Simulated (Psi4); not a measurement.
# One shape, several levels: BF3 (boron trifluoride)

Wanted: a comparison of 3 runs (HF/def2-SVP, B3LYP/6-31G*) of BF3 (boron trifluoride). 

The results are computed with Psi4 1.11.

**What is known from experiment.**

Boron trifluoride is a planar molecule of $D_{3h}$ symmetry. A compiled B–F distance, obtained from electron diffraction and infrared data, is $1.313$ Å [8].

Compiled vibrational fundamentals for the isotopologue $^{10}$BF$_3$ are $888\ \mathrm{cm^{-1}}$ for $\nu_1$ ($A_1'$), $718\ \mathrm{cm^{-1}}$ for $\nu_2$ ($A_2''$), $1505\ \mathrm{cm^{-1}}$ for $\nu_3$ ($E'$) and $482\ \mathrm{cm^{-1}}$ for $\nu_4$ ($E'$) [6]. In absolute terms the boron mass matters most for $\nu_3$, which lies some $50\ \mathrm{cm^{-1}}$ lower in the more abundant $^{11}$BF$_3$, whereas $\nu_1$ leaves the boron atom at rest and is almost unaffected. Compared with a static calculation, vibrational averaging lengthens the bond by a few thousandths of an ångström, and anharmonicity places the fundamentals about 1–2 % below the harmonic wavenumbers.

The compiled enthalpy of formation of the gas from the elements is $-271.082\ \mathrm{kcal\,mol^{-1}}$ at 0 K [1] and $-1135.95 \pm 0.8\ \mathrm{kJ\,mol^{-1}}$ at 298.15 K [2]. The standard molar entropy of the gas at 298.15 K is given as $254.12\ \mathrm{J\,mol^{-1}\,K^{-1}}$ [5].

Compiled ionisation energies from ultraviolet photoelectron spectroscopy cover four bands. The first, assigned to $1a_2'$, has an adiabatic energy of $15.57 \pm 0.02$ eV and a vertical energy of $15.95 \pm 0.02$ eV [4]. In the same order, the values are $16.30 \pm 0.01$ and $16.67 \pm 0.01$ eV for $1e''$, $16.92 \pm 0.01$ and $17.14 \pm 0.01$ eV for $3e'$, and $18.98 \pm 0.01$ and $19.13 \pm 0.02$ eV for $1a_2''$ [4]. The assignment of the first three bands is disputed: another study gives them to $3e'$, $1a_2'$ and $1e''$, in that order [4]. The gap between adiabatic and vertical energies narrows from $0.38$ eV in the first band to $0.15$ eV in the last.

Vacuum-ultraviolet absorption was measured with synchrotron radiation on gas enriched in $^{10}$B, at pressures up to 101 kPa; the uncertainty of $\pm 0.25$ nm on each peak reflects the spectrometer resolution [3]. The absorption in this range is very weak. Peaks occur at $137.88$, $139.41$ and $140.76$ nm in one band, and at $154.56$, $157.37$ and $159.95$ nm in a second [3]. A third band has peaks at $193.97$, $195.59$, $197.04$, $198.62$, $200.16$, $201.70$ and $203.37$ nm, tentatively read as a vibrational series of a transition that changes the molecular symmetry [3]. Neighbouring peaks in this band are about $0.05$ eV apart; if the reading is right, they mark vibronic levels, and no single one gives the vertical excitation energy. At shorter wavelengths, earlier work quoted in the same paper found its longest-wavelength distinctive feature at 95 nm, with a peak cross section of 45 Mb [3].

The compiled average dipole polarizability of the ground state is $3.31 \times 10^{-24}\ \mathrm{cm^3}$ [7]. This is well above the usual electronic polarizability, about $2.4 \times 10^{-24}\ \mathrm{cm^3}$, and is unsuited to comparison with a purely electronic result.

Compiled nuclear magnetic resonance data give a $^{19}$F shift of $-131$ ppm relative to CFCl$_3$, a $^{11}$B shift of $10$ ppm relative to Et$_2$O·BF$_3$, and a one-bond $^{11}$B–$^{19}$F coupling of $15$ Hz [9].

Sources

[1] a printed reference work, on thermochemical data of barium, beryllium, bismuth, boron compounds
[2] a printed reference work, on standard thermochemical values of elements and compounds
[3] "High-resolution, vacuum-ultraviolet absorption spectrum of boron trifluoride" (2014, arXiv:1410.4737)
[4] a printed reference work, on ultraviolet photoelectron ionization energies of small molecules
[5] a printed reference work, on thermodynamic functions of common elements and compounds
[6] a printed reference work, on vibrational frequencies of planar XY3 molecules and ions
[7] a printed reference work, on average electric dipole polarizabilities of molecules
[8] a printed reference work, on gas-phase structures of small inorganic molecules
[9] a printed reference work, on NMR chemical shifts and coupling constants of heteronuclei

This is context; the session makes no direct comparison.

**1. The structure to begin with**

The species is BF3 (4 atoms), meant as a singlet with charge 0. SMILES: `FB(F)F`. The shape is that of a GFN2-xTB optimisation.

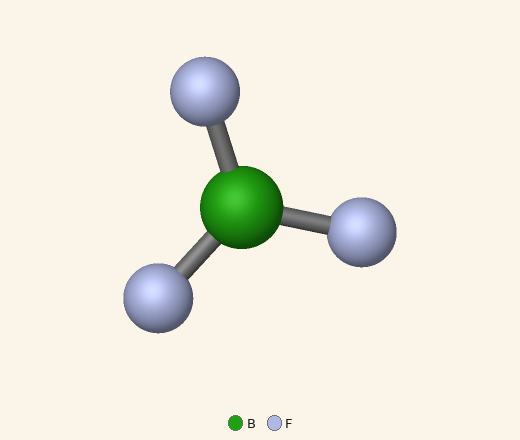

The structure, seen from a chosen angle (boron green, fluorine light blue).

**2. The energy at HF/def2-SVP (run 1)**

job.json

```json
{
 "schema_name": "qcschema_input",
 "schema_version": 1,
 "molecule": {
  "schema_name": "qcschema_molecule",
  "schema_version": 2,
  "symbols": ["B", "F", "F", "F"],
  "geometry": [0.00020787, 7.559e-05, -0.00039684, 2.45719198, -0.05225093, 0.02543571, -1.18342209, 2.15383425, -0.03261667, -1.27397776, -2.10164001, 0.0075778],
  "molecular_charge": 0,
  "molecular_multiplicity": 1,
  "fix_symmetry": "c1",
  "fix_com": true,
  "fix_orientation": true
 },
 "driver": "energy",
 "model": {
  "method": "hf",
  "basis": "def2-SVP"
 },
 "keywords": {
  "puream": true,
  "e_convergence": 1e-09,
  "d_convergence": 1e-08,
  "scf_type": "pk",
  "scf_properties": ["MAYER_INDICES", "LOWDIN_CHARGES", "WIBERG_LOWDIN_INDICES"]
 }
}
```

Started as:

```sh
psi4 --qcschema job.json -n 1 --memory 1600MB
```

stdout:

```text
[...]
  Running in c1 symmetry.
[...]
  Nuclear repulsion =  112.011174070746364
[...]
  Multiplicity = 1
[...]
  Nalpha       = 16
  Nbeta        = 16
[...]
    Number of basis functions: 56
[...]
   @RHF iter   1:  -322.86972073569245   -8.49457e-01   7.89357e-03 ADIIS/DIIS
[...]
   @RHF iter  10:  -322.93633757073582   -2.84217e-13   4.28966e-09 DIIS
[...]
    Orbital Energies [Eh]
    ---------------------
    Doubly Occupied:
       1A    -26.331249     2A    -26.331207     3A    -26.331148
       4A     -7.793818     5A     -1.666322     6A     -1.621253
       7A     -1.621182     8A     -0.854475     9A     -0.818479
      10A     -0.818440    11A     -0.768022    12A     -0.702964
      13A     -0.702943    14A     -0.688272    15A     -0.688223
      16A     -0.660754
[...]
  @RHF Final Energy:  -322.93633757073582
   => Energetics <=
    Nuclear Repulsion Energy =            112.0111740707463639
    One-Electron Energy =                -673.0975220154457475
    Two-Electron Energy =                 238.1500103739635392
    Total Energy =                       -322.9363375707358159
[...]
 Multipole Moments:
 ------------------------------------------------------------------------------------
     Multipole            Electronic (a.u.)      Nuclear  (a.u.)        Total (a.u.)
 ------------------------------------------------------------------------------------
 L = 1.  Multiply by 2.5417464519 to convert [e a0] to [Debye]
 Dipole X            :          0.0012939           -0.0008315            0.0004624
 Dipole Y            :          0.0002800           -0.0001323            0.0001478
 Dipole Z            :         -0.0022550            0.0015874           -0.0006677
 Magnitude           :                                                    0.0008255
[...]
```

The result, in JSON:

```text
{
 "driver": "energy",
 "model": {
  "method": "hf",
  "basis": "def2-SVP"
 },
 "success": true,
 "return_result": -322.9363375707358,
 "properties": {
  "calcinfo_nbasis": 56,
  "calcinfo_nmo": 56,
  "calcinfo_nalpha": 16,
  "calcinfo_nbeta": 16,
  "calcinfo_natom": 4,
  "nuclear_repulsion_energy": 112.01117407074636,
  "return_energy": -322.9363375707358,
  "scf_one_electron_energy": -673.0975220154457,
  "scf_two_electron_energy": 238.15001037396354,
  "scf_dipole_moment": [0.0004624404317823405, 0.0001477636227555923, -0.0006676703994109336],
  "scf_total_energy": -322.9363375707358,
  "scf_iterations": 10
 }
}
```

It took 1.5 s on 1 thread of Intel Xeon 6975P-C (Granite Rapids), shared host; peak memory 0.2 GiB.

**3. A single-point energy at B3LYP/6-31G(d) (spherical functions) (run 2)**

bf3.xyz

```xyz
4
BF3
B      0.000110     0.000040    -0.000210
F      1.300290    -0.027650     0.013460
F     -0.626240     1.139760    -0.017260
F     -0.674160    -1.112140     0.004010
```

bf3_ase.py

```python
import numpy as np
from ase.calculators.psi4 import Psi4
from ase.io import read

a = read('bf3.xyz')
calc = Psi4(atoms=a, method='b3lyp', basis='6-31G*', memory='1600MB', num_threads=1, charge=0, multiplicity=1, label='bf3', reference='rks')
calc.psi4.set_options({'puream': True, 'e_convergence': 1e-09, 'd_convergence': 1e-08, 'scf_type': 'pk', 'dft_radial_points': 99, 'dft_spherical_points': 590})
a.calc = calc

print(f'energy: {a.get_potential_energy():.6f} eV')
```

Started as:

```sh
python bf3_ase.py
```

bf3.dat:

```text
[...]
  Running in c1 symmetry.
[...]
  Nuclear repulsion =  112.011173961466355
[...]
  Multiplicity = 1
[...]
  Nalpha       = 16
  Nbeta        = 16
[...]
    Number of basis functions: 56
[...]
   @RKS iter   1:  -324.46573409528202   -3.42765e-01   9.41696e-03 DIIS/ADIIS
[...]
   @RKS iter   9:  -324.54817880669918    1.13687e-13   1.53925e-10 DIIS
[...]
    Orbital Energies [Eh]
    ---------------------
    Doubly Occupied:
       1A    -24.721846     2A    -24.721805     3A    -24.721783
       4A     -6.901509     5A     -1.266714     6A     -1.226642
       7A     -1.226576     8A     -0.597475     9A     -0.561893
      10A     -0.561861    11A     -0.524949    12A     -0.456161
      13A     -0.456150    14A     -0.445785    15A     -0.445740
      16A     -0.412806
[...]
  @RKS Final Energy:  -324.54817880669918
   => Energetics <=
    Nuclear Repulsion Energy =            112.0111739614663549
    One-Electron Energy =                -673.9691790809575878
    Two-Electron Energy =                 266.1997195752728089
    DFT Exchange-Correlation Energy =     -28.7898932624807813
    Empirical Dispersion Energy =           0.0000000000000000
    VV10 Nonlocal Energy =                  0.0000000000000000
    Total Energy =                       -324.5481788066991840
[...]
 Multipole Moments:
 ------------------------------------------------------------------------------------
     Multipole            Electronic (a.u.)      Nuclear  (a.u.)        Total (a.u.)
 ------------------------------------------------------------------------------------
 L = 1.  Multiply by 2.5417464519 to convert [e a0] to [Debye]
 Dipole X            :          0.0004296           -0.0000500            0.0003796
 Dipole Y            :          0.0001379           -0.0000171            0.0001209
 Dipole Z            :         -0.0005704            0.0000955           -0.0004749
 Magnitude           :                                                    0.0006198
[...]
```

The script printed:

```text
energy: -8831.405777 eV
```

Wall time 4.2 s (1 thread of Intel Xeon 6975P-C (Granite Rapids), shared host); peak memory 0.58 GiB.

**4. The energy at B3LYP/6-31G(d) (Cartesian functions) (run 3)**

job.py

```python
import psi4

psi4.set_memory('1600 MB')
psi4.set_num_threads(1)
psi4.set_output_file('bf3.out', False)

mol = psi4.geometry("""
B      0.00020787     0.00007559    -0.00039684
F      2.45719198    -0.05225093     0.02543571
F     -1.18342209     2.15383425    -0.03261667
F     -1.27397776    -2.10164001     0.00757780
units bohr
symmetry c1
no_reorient
no_com
""")

options = {'reference': 'rks', 'puream': False, 'e_convergence': 1e-09, 'd_convergence': 1e-08, 'scf_type': 'pk', 'dft_radial_points': 99, 'dft_spherical_points': 590}
psi4.set_options(options)

e_tot, wfn = psi4.energy("b3lyp/6-31G*", molecule=mol, return_wfn=True)
psi4.oeprop(wfn, "MULLIKEN_CHARGES", "QUADRUPOLE", "MAYER_INDICES")
print(f'b3lyp/6-31G* energy: {e_tot:.10f} Eh')
```

Started as:

```sh
python job.py
```

bf3.out:

```text
[...]
  Running in c1 symmetry.
[...]
  Nuclear repulsion =  112.011174070746364
[...]
  Multiplicity = 1
[...]
  Nalpha       = 16
  Nbeta        = 16
[...]
    Number of basis functions: 60
[...]
   @RKS iter   1:  -324.47112043700446   -3.50203e-01   8.78096e-03 DIIS/ADIIS
[...]
   @RKS iter   9:  -324.55231198840755   -3.41061e-13   2.49853e-10 DIIS
[...]
    Orbital Energies [Eh]
    ---------------------
    Doubly Occupied:
       1A    -24.728920     2A    -24.728879     3A    -24.728857
       4A     -6.904631     5A     -1.267565     6A     -1.227382
       7A     -1.227316     8A     -0.598004     9A     -0.562404
      10A     -0.562372    11A     -0.525376    12A     -0.456746
      13A     -0.456734    14A     -0.446277    15A     -0.446232
      16A     -0.413374
[...]
  @RKS Final Energy:  -324.55231198840755
   => Energetics <=
    Nuclear Repulsion Energy =            112.0111740707463639
    One-Electron Energy =                -673.9292486301998224
    Two-Electron Energy =                 266.1356154608253632
    DFT Exchange-Correlation Energy =     -28.7698528897794858
    Empirical Dispersion Energy =           0.0000000000000000
    VV10 Nonlocal Energy =                  0.0000000000000000
    Total Energy =                       -324.5523119884075527
[...]
 Multipole Moments:
 ------------------------------------------------------------------------------------
     Multipole            Electronic (a.u.)      Nuclear  (a.u.)        Total (a.u.)
 ------------------------------------------------------------------------------------
 L = 1.  Multiply by 2.5417464519 to convert [e a0] to [Debye]
 Dipole X            :          0.0012111           -0.0008315            0.0003796
 Dipole Y            :          0.0002532           -0.0001323            0.0001209
 Dipole Z            :         -0.0020618            0.0015874           -0.0004744
 Magnitude           :                                                    0.0006195
 L = 2.  Multiply by 1.3450342976 to convert [e a0^2] to [Debye ang]
 Quadrupole XX       :        -97.0376994           81.5516966          -15.4860028
 Quadrupole XY       :         -0.0016271            0.0014134           -0.0002137
[...]
  Mulliken Charges: (a.u.)
   Center  Symbol    Alpha    Beta     Spin     Total
       1     B     2.19492  2.19492  0.00000  0.61016
       2     F     4.60167  4.60167  0.00000 -0.20334
       3     F     4.60170  4.60170  0.00000 -0.20340
       4     F     4.60171  4.60171  0.00000 -0.20342
   Total alpha = 16.00000, Total beta = 16.00000, Total charge =  0.00000
  Mayer Bond Indices:
[...]
```

On the terminal:

```text
b3lyp/6-31G* energy: -324.5523119884 Eh
```

It took 4.5 s on 1 thread of Intel Xeon 6975P-C (Granite Rapids), shared host; peak memory 0.59 GiB.

**5. All runs side by side**

```
run                               level         integration grid  Cartesian functions  energy (Eh)  dipole moment (D)  HOMO energy (eV)  LUMO energy (eV)  wall time
  1                         HF/def2-SVP                        –                   no  -322.936338               0.00            -17.98              4.78      1.5 s
  2  B3LYP/6-31G* (spherical functions)  99 radial × 590 angular                   no  -324.548179               0.00            -11.23              1.24      4.2 s
  3  B3LYP/6-31G* (Cartesian functions)  99 radial × 590 angular                  yes  -324.552312               0.00            -11.25              1.23      4.5 s
```

**6. What came out**

| quantity | value |
| --- | --- |
| run 3: total energy | -324.55231 Eh |
| run 3: dipole moment | 0.00 D |
| run 3: HOMO energy | -11.25 eV |
| run 3: LUMO energy | 1.23 eV |
| run 3: HOMO–LUMO gap | 12.48 eV |

The HOMO–LUMO gap runs from 12.48 eV (B3LYP/6-31G*) to 22.76 eV (HF/def2-SVP). The two ends differ in method and basis. All runs together took 10 s, the longest 4.5 s.
